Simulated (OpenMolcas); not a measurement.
# triplet LiH: a chain of runs

Aim: a single-point energy (UHF/6-31G**), then the energy (CASSCF(2,2)/6-31G**), then a single-point energy (CASPT2(2,2)/6-31G**), then the energy (SC-NEVPT2(2,2)/6-31G**), then the energy (MRCI(2,2)/6-31G**) of triplet LiH. 

Program for the calculation: OpenMolcas 26.06.

**What is known from experiment.**

Lithium hydride, LiH, free molecule: measured properties

For the X ¹Σ⁺ ground state, reference works give an equilibrium bond length of 1.596 Å [7], with 1.59535 Å [9] and 1.60 Å [10] as further compiled values. The harmonic wavenumber ω_e is 1405.6 cm⁻¹ [7] or 1405.7 cm⁻¹ [6], and the rotational constant B_e is 7.514 cm⁻¹ [7]. Taken with the bond length, this B_e fits ⁷LiH. A rotational constant given simply as B, 7.51 cm⁻¹ [8], matches B_e and not the slightly smaller constant of the vibrational ground level.

The compiled dipole moments are 5.884 D [11], 5.88 D [10] and −5.882 D [12]. The last follows a convention in which a positive sign would put the negative charge on lithium [12], so its minus sign means Li⁺H⁻.

Three lines of the A ¹Σ⁺ – X ¹Σ⁺ system of ⁷LiH were measured by laser-induced fluorescence in a cold supersonic beam, with lithium supplied by laser ablation [5]. From v″ = 0 to v′ = 3, R(0) lies at 805798.1 GHz and R(1) at 805702.4 GHz; from v″ = 1 to v′ = 6, R(0) lies at 797837.6 GHz [5]. The wavemeter's absolute accuracy was ±0.6 GHz, and the frequencies agree with earlier tabulated ones or, for untabulated lines, with values from Dunham coefficients [5]. Each is a transition between single rovibrational levels, to be compared with a calculated level difference and not with a vertical excitation energy.

The compiled energy for dissociation into gaseous atoms is 56 kcal/mol at 0 K [3], and the bond enthalpy at 298 K is 56.91 ± 0.01 kcal/mol [1]. The zero-point energy, about 2 kcal/mol, has to be added to the 0 K value before it is compared with a calculated well depth. The standard enthalpy of formation of the gas is 139.2 kJ/mol [15], which is consistent with the 298 K bond enthalpy.

The compiled electron affinity is 0.342 ± 0.012 eV [4]. Two further compiled values belong to the deuterated molecule, LiD: a first ionization energy of 7.7 ± 0.1 eV [13], and a quadrupole coupling eqQ at the deuteron of 0.033 ± 0.001 MHz, from molecular beam resonance [14]. The isotope shift of the ionization energy is well below the quoted uncertainty.

One compiled dissociation energy, 2.43 eV, is labelled as a room-temperature value [2]. The label is doubtful, since the figure matches the 0 K energy and falls below the 298 K enthalpy.

Sources

[1] a printed reference work, on ionic radii and diatomic bond strengths tables
[2] a printed reference work, on covalent bonding in s-state diatomic molecules
[3] a printed reference work, on heats of formation and dissociation energies
[4] a printed reference work, on electron affinities of molecules and radicals
[5] "A supersonic beam of cold lithium hydride molecules" (2006, arXiv:physics/0612163)
[6] a printed reference work, on ab initio calculations of small molecule properties
[7] a printed reference work, on spectroscopic constants of diatomic molecules
[8] a printed reference work, on rotational energy levels and spectroscopy of linear molecules
[9] a printed reference work, on spectroscopic constants of diatomic molecules
[10] a printed reference work, on bond lengths and dipole moments of small molecules
[11] a printed reference work, on electric dipole moments of small molecules
[12] a printed reference work, on semiempirical orbital calculations compared with observed diatomic molecules
[13] a printed reference work, on gas-phase ionization energies and ion formation enthalpies
[14] a printed reference work, on hyperfine interactions from molecular beam resonance spectroscopy
[15] a printed reference work, on thermodynamic formation data for lead, lithium, magnesium compounds

The runs below aren't set against these values.

### 1 The molecule

LiH has 2 atoms, charge 0, and is taken as a triplet. As SMILES of the parent species, `[LiH]`. The bond length is the one measured for the parent species. That shape belongs to the parent species and isn't relaxed for this state.

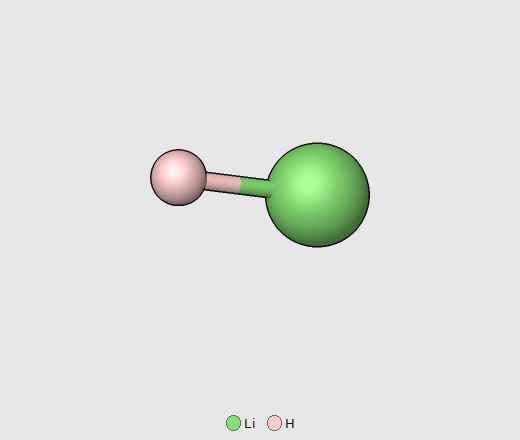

The structure, seen from a chosen angle (lithium green, hydrogen pink).

### 2 A single-point energy at UHF/6-31G(d,p) (spherical functions) (run 1)

File step1.input:

```
>>> EXPORT MOLCAS_PRINT=2
&GATEWAY
BASLIB = $CurrDir
COORD
2
angstrom
Li       0.000000       0.000000       0.000000
H        0.000000       0.000000       1.595700
BASIS = 6-31Gss
GROUP = NoSym
&SEWARD
&SCF
UHF
SPIN = 3
SCRAMBLE = 0.25
PRORBITALS = 1 1
```

The basis set 6-31G** is read from a file made from the Basis Set Exchange's data (not shown).

Command:

```console
export MOLCAS_MEM=1860
pymolcas step1.input > step1.log
```

What it wrote:

```text
--- Start Module: gateway ---
[...]
--- Stop Module: gateway /rc=_RC_ALL_IS_WELL_ ---
--- Start Module: seward ---
[...]
      Basis functions           19
--- Stop Module: seward /rc=_RC_ALL_IS_WELL_ ---
--- Start Module: scf ---
[...]
       Convergence after  14 Iterations
[...]
::    Total SCF energy                                 -7.8960114888
[...]
      Total spin, S                                     1.0000014996
[...]
      Total electronic charge=    4.000000
      Total            charge=   -0.000000
[...]
      Dipole Moment (debye):
      Origin of the operator (angstrom)=    0.0000    0.0000    0.2004
                   X=  1.1565E-07               Y= -1.0189E-07               Z=  4.3995E+00           Total=  4.3995E+00
      Quadrupole Moment (debye*angstrom):
[...]
--- Stop Module: scf /rc=_RC_ALL_IS_WELL_ ---
[...]
```

It took 1.8 s on 1 thread of Arm Neoverse V1, shared host; peak memory 0.37 GiB.

### 3 The energy at CASSCF(2,2)/6-31G(d,p) (spherical functions) (run 2)

File step2.input:

```
* HLi CASSCF
&GATEWAY
BasLib
$CurrDir
Coord
2
angstrom
Li       0.000000       0.000000       0.000000
H        0.000000       0.000000       1.595700
Basis
6-31Gss
Group
NoSym
&SEWARD
&RASSCF
FileOrb
$CurrDir/step1.UnaOrb
Spin
3
Nactel
2 0 0
Inactive
1
Ras2
2
OrbListing
Nothing
```

The basis set 6-31G** is read from a file made from the Basis Set Exchange's data (not shown).

Command:

```console
export MOLCAS_MEM=1860
pymolcas step2.input > step2.log
```

What it wrote:

```text
--- Start Module: gateway ---
[...]
--- Stop Module: gateway /rc=_RC_ALL_IS_WELL_ ---
--- Start Module: seward ---
[...]
      Basis functions           19
--- Stop Module: seward /rc=_RC_ALL_IS_WELL_ ---
--- Start Module: rasscf ---
[...]
      Number of active orbitals                  2
[...]
      Spin quantum number                      1.0
[...]
      Active orbitals                            2
[...]
      Number of CSFs                             1
[...]
      Number of root(s) required                 1
[...]
      Convergence after  4 iterations
[...]
      printout of CI-coefficients larger than  0.05 for root  1
      energy=      -7.896005
      conf/sym  11     Coeff  Weight
             1  uu   1.00000 1.00000
      Natural orbitals and occupation numbers for root  1
      sym 1:   1.000000   1.000000
      ************************************************************************************************************************
      *                                                    Final results                                                     *
[...]
::    RASSCF root number  1 Total energy:     -7.89600519
[...]
      Total electronic charge=    4.000000
      Total            charge=   -0.000000
[...]
      Dipole Moment (debye):
      Origin of the operator (angstrom)=    0.0000    0.0000    0.2004
                   X= -6.1005E-03               Y=  4.5282E-03               Z=  4.4001E+00           Total=  4.4001E+00
      Quadrupole Moment (debye*angstrom):
[...]
--- Stop Module: rasscf /rc=_RC_ALL_IS_WELL_ ---
[...]
```

Wall time 1.6 s (1 thread of Arm Neoverse V1, shared host); peak memory 0.37 GiB.

### 4 A single-point energy at CASPT2(2,2)/6-31G(d,p) (spherical functions) (run 3)

File step3.input:

```
&gateway
  baslib=$CurrDir
  coord
  2
  angstrom
  Li       0.000000       0.000000       0.000000
  H        0.000000       0.000000       1.595700
  basis=6-31Gss
  group=NoSym

&seward

&rasscf
  fileorb=$CurrDir/step2.RasOrb
  spin=3
  nactel=2 0 0
  inactive=1
  ras2=2
  orblisting=Nothing

&caspt2
  imaginary=0.1
  frozen=0
```

The basis set 6-31G** is read from a file made from the Basis Set Exchange's data (not shown).

Command:

```console
export MOLCAS_MEM=1860
pymolcas step3.input > step3.log
```

What it wrote:

```text
--- Start Module: gateway ---
[...]
--- Stop Module: gateway /rc=_RC_ALL_IS_WELL_ ---
[...]
      Basis functions           19
[...]
--- Start Module: rasscf ---
[...]
      Number of active orbitals                  2
[...]
      Spin quantum number                      1.0
[...]
      Active orbitals                            2
[...]
      Number of CSFs                             1
[...]
      Number of root(s) required                 1
[...]
      Convergence after  4 iterations
[...]
      printout of CI-coefficients larger than  0.05 for root  1
      energy=      -7.896005
      conf/sym  11     Coeff  Weight
             1  uu   1.00000 1.00000
      Natural orbitals and occupation numbers for root  1
      sym 1:   1.000000   1.000000
      ************************************************************************************************************************
      *                                                    Final results                                                     *
[...]
::    RASSCF root number  1 Total energy:     -7.89600520
[...]
      Total electronic charge=    4.000000
      Total            charge=   -0.000000
[...]
      Dipole Moment (debye):
      Origin of the operator (angstrom)=    0.0000    0.0000    0.2004
                   X= -4.3622E-03               Y=  3.2376E-03               Z=  4.3997E+00           Total=  4.3997E+00
      Quadrupole Moment (debye*angstrom):
[...]
--- Stop Module: rasscf /rc=_RC_ALL_IS_WELL_ ---
--- Start Module: caspt2 ---
[...]
 ###    WARNING: User changed nr of frozen orbitals.                         ###
 ###############################################################################
[...]
      E2 (Variational):          -0.0008144074
      Total energy:              -7.8968196047
[...]
      Reference weight:           0.99961
[...]
::    CASPT2 Root  1     Total energy:     -7.89681960
[...]
--- Stop Module: caspt2 /rc=_RC_ALL_IS_WELL_ ---
[...]
```

Run time: 1.8 s. Hardware: 1 thread of Arm Neoverse V1, shared host; peak memory 0.37 GiB.

### 5 The energy at SC-NEVPT2(2,2)/6-31G(d,p) (spherical functions) (run 4)

File step4.input:

```
* HLi NEVPT2
>>> EXPORT MOLCAS_PRINT=2
&GATEWAY
BasLib=$CurrDir
Coord
2
angstrom
Li       0.000000       0.000000       0.000000
H        0.000000       0.000000       1.595700
Basis=6-31Gss
Group=NoSym
&SEWARD
&RASSCF
FileOrb=$CurrDir/step2.RasOrb
Spin=3
Nactel=2 0 0
Inactive=1
Ras2=2
OrbListing=Nothing
&CASPT2
SC-NEVPT2
Frozen=0
```

The basis set 6-31G** is read from a file made from the Basis Set Exchange's data (not shown).

Command:

```console
export MOLCAS_MEM=1860
pymolcas step4.input > step4.log
```

What it wrote:

```text
--- Start Module: gateway ---

                                              &GATEWAY

                       available to each process: 1.9 GB of memory, 1 thread

 Basis Set     1 Label: LI.6-31GSS
 Basis set is read from library:.
 basistype.tbl is not found

 Basis Set     2 Label: H.6-31GSS
 Basis set is read from library:.
 basistype.tbl is not found

++    Symmetry information:
      ---------------------

                    Character Table for C1

                             E
                    a        1  x, y, xy, Rz, z, xz, Ry, yz, Rx, I
--

++    Basis set information:
      ----------------------

      Basis set label: LI.6-31GSS.........

[... 153 lines left out ...]
                                         RASSCF iterations: Energy and convergence statistics
[... 19 lines left out ...]
      printout of CI-coefficients larger than  0.05 for root  1
[... 4 lines left out ...]
      Natural orbitals and occupation numbers for root  1
[... 10 lines left out ...]
      RASSCF energy for state  1                     -7.89600520
[... 13 lines left out ...]
      Von Neumann Entropy (Root   1) =  1.00000
[... 57 lines left out ...]
      Spin density orbitals for root   1 are written to the SPDORB.1 file
[... 74 lines left out ...]
 Compute H0 matrices for state    1
[... 4 lines left out ...]
********************************************************************************
  NEVPT2 EQUATION SOLUTION
--------------------------------------------------------------------------------
 ###############################################################################
 ###    Location: AixRd                                                      ###
 ###    File: LUCIEX                                                         ###
 ###    Premature abort while reading buffer from disk                       ###
 ###    End of file reached                                                  ###
 ###############################################################################

--- Stop Module: caspt2 /rc=-6 ---

.########################.
.# Non-zero return code #.
.########################.

    Timing: Wall=1.51 User=1.13 System=0.37
```

Wall time 1.8 s (1 thread of Arm Neoverse V1, shared host); peak memory 0.37 GiB.

The run ended with an error.

### 6 A single-point energy at MRCI(2,2)/6-31G(d,p) (spherical functions) (run 5)

File step5.input:

```
&GATEWAY
BasLib
$CurrDir
Coord
2
angstrom
Li       0.000000       0.000000       0.000000
H        0.000000       0.000000       1.595700
Basis
6-31Gss
Group
NoSym
&SEWARD
&RASSCF
FileOrb
$CurrDir/step2.RasOrb
Spin
3
Nactel
2 0 0
Inactive
1
Ras2
2
OrbListing
Nothing
&MOTRA
LumOrb
Frozen
0
&GUGA
Electrons
4
Spin
3
Inactive
1
Active
2
CIAll
1
&MRCI
SDCI
```

The basis set 6-31G** is read from a file made from the Basis Set Exchange's data (not shown).

Command:

```console
export MOLCAS_MEM=1860
pymolcas step5.input > step5.log
```

What it wrote:

```text
--- Start Module: gateway ---
[...]
--- Stop Module: gateway /rc=_RC_ALL_IS_WELL_ ---
[...]
      Basis functions           19
[...]
      Number of active orbitals                  2
[...]
      Spin quantum number                      1.0
[...]
      Active orbitals                            2
[...]
      Number of CSFs                             1
[...]
      Number of root(s) required                 1
[...]
      Convergence after  4 iterations
[...]
      printout of CI-coefficients larger than  0.05 for root  1
      energy=      -7.896005
      conf/sym  11     Coeff  Weight
             1  uu   1.00000 1.00000
      Natural orbitals and occupation numbers for root  1
      sym 1:   1.000000   1.000000
      ************************************************************************************************************************
      *                                                    Final results                                                     *
[...]
::    RASSCF root number  1 Total energy:     -7.89600520
[...]
      Dipole Moment (debye):
      Origin of the operator (angstrom)=    0.0000    0.0000    0.2004
                   X= -4.3622E-03               Y=  3.2376E-03               Z=  4.3997E+00           Total=  4.3997E+00
      Quadrupole Moment (debye*angstrom):
[...]
      *** WARNING: Default frozen orbitals is overwritten by user input.
      *** Default values:   1
[...]
--- Start Module: guga ---
[...]
--- Stop Module: guga /rc=_RC_ALL_IS_WELL_ ---
--- Start Module: mrci ---
[...]
       (But an ACPF correction will be computed)
       USE THE DEFAULT ACPF G-VALUE GFAC=  0.50000000000000000
[...]
                      CI ENERGY:    -7.89702006
[...]
                ACPF CORRECTION:    -0.00000037
[...]
      Total electronic charge=    4.000000
      Total            charge=    0.000000
[...]
     ACPF CORRECTION:     -0.00000037
[...]
  CI State   1     Total energy:     -7.89702006     QDav:     -0.00000074     QACPF:     -0.00000037
[...]
--- Stop Module: mrci /rc=_RC_ALL_IS_WELL_ ---
[...]
```

Wall time 1.8 s (1 thread of Arm Neoverse V1, shared host); peak memory 0.37 GiB.

### 7 Results

| quantity | value |
| --- | --- |
| run 1, UHF/6-31G**: total energy | -7.89601 Eh |
| run 1, UHF/6-31G**: dipole moment | 4.40 D |
| run 1, UHF/6-31G**: HOMO energy (highest over α and β) | -4.74 eV |
| run 1, UHF/6-31G**: LUMO energy (lowest over α and β) | -1.24 eV |
| run 1, UHF/6-31G**: ⟨S²⟩ | 2.000 |
| run 2, CASSCF(2,2)/6-31G**: total energy | -7.89601 Eh |
| run 2, CASSCF(2,2)/6-31G**: dipole moment (CASSCF density) | 4.40 D |
| run 3, CASPT2(2,2)/6-31G**: total energy | -7.89682 Eh |
| run 3, CASPT2(2,2)/6-31G**: dipole moment (CASSCF density) | 4.40 D |
| run 5, MRCI(2,2)/6-31G**: total energy | -7.89702 Eh |
| run 5, MRCI(2,2)/6-31G**: dipole moment (CASSCF density) | 4.40 D |
| run 4, SC-NEVPT2(2,2)/6-31G** | no result (crashed) |

1 of the 5 runs did not end normally.
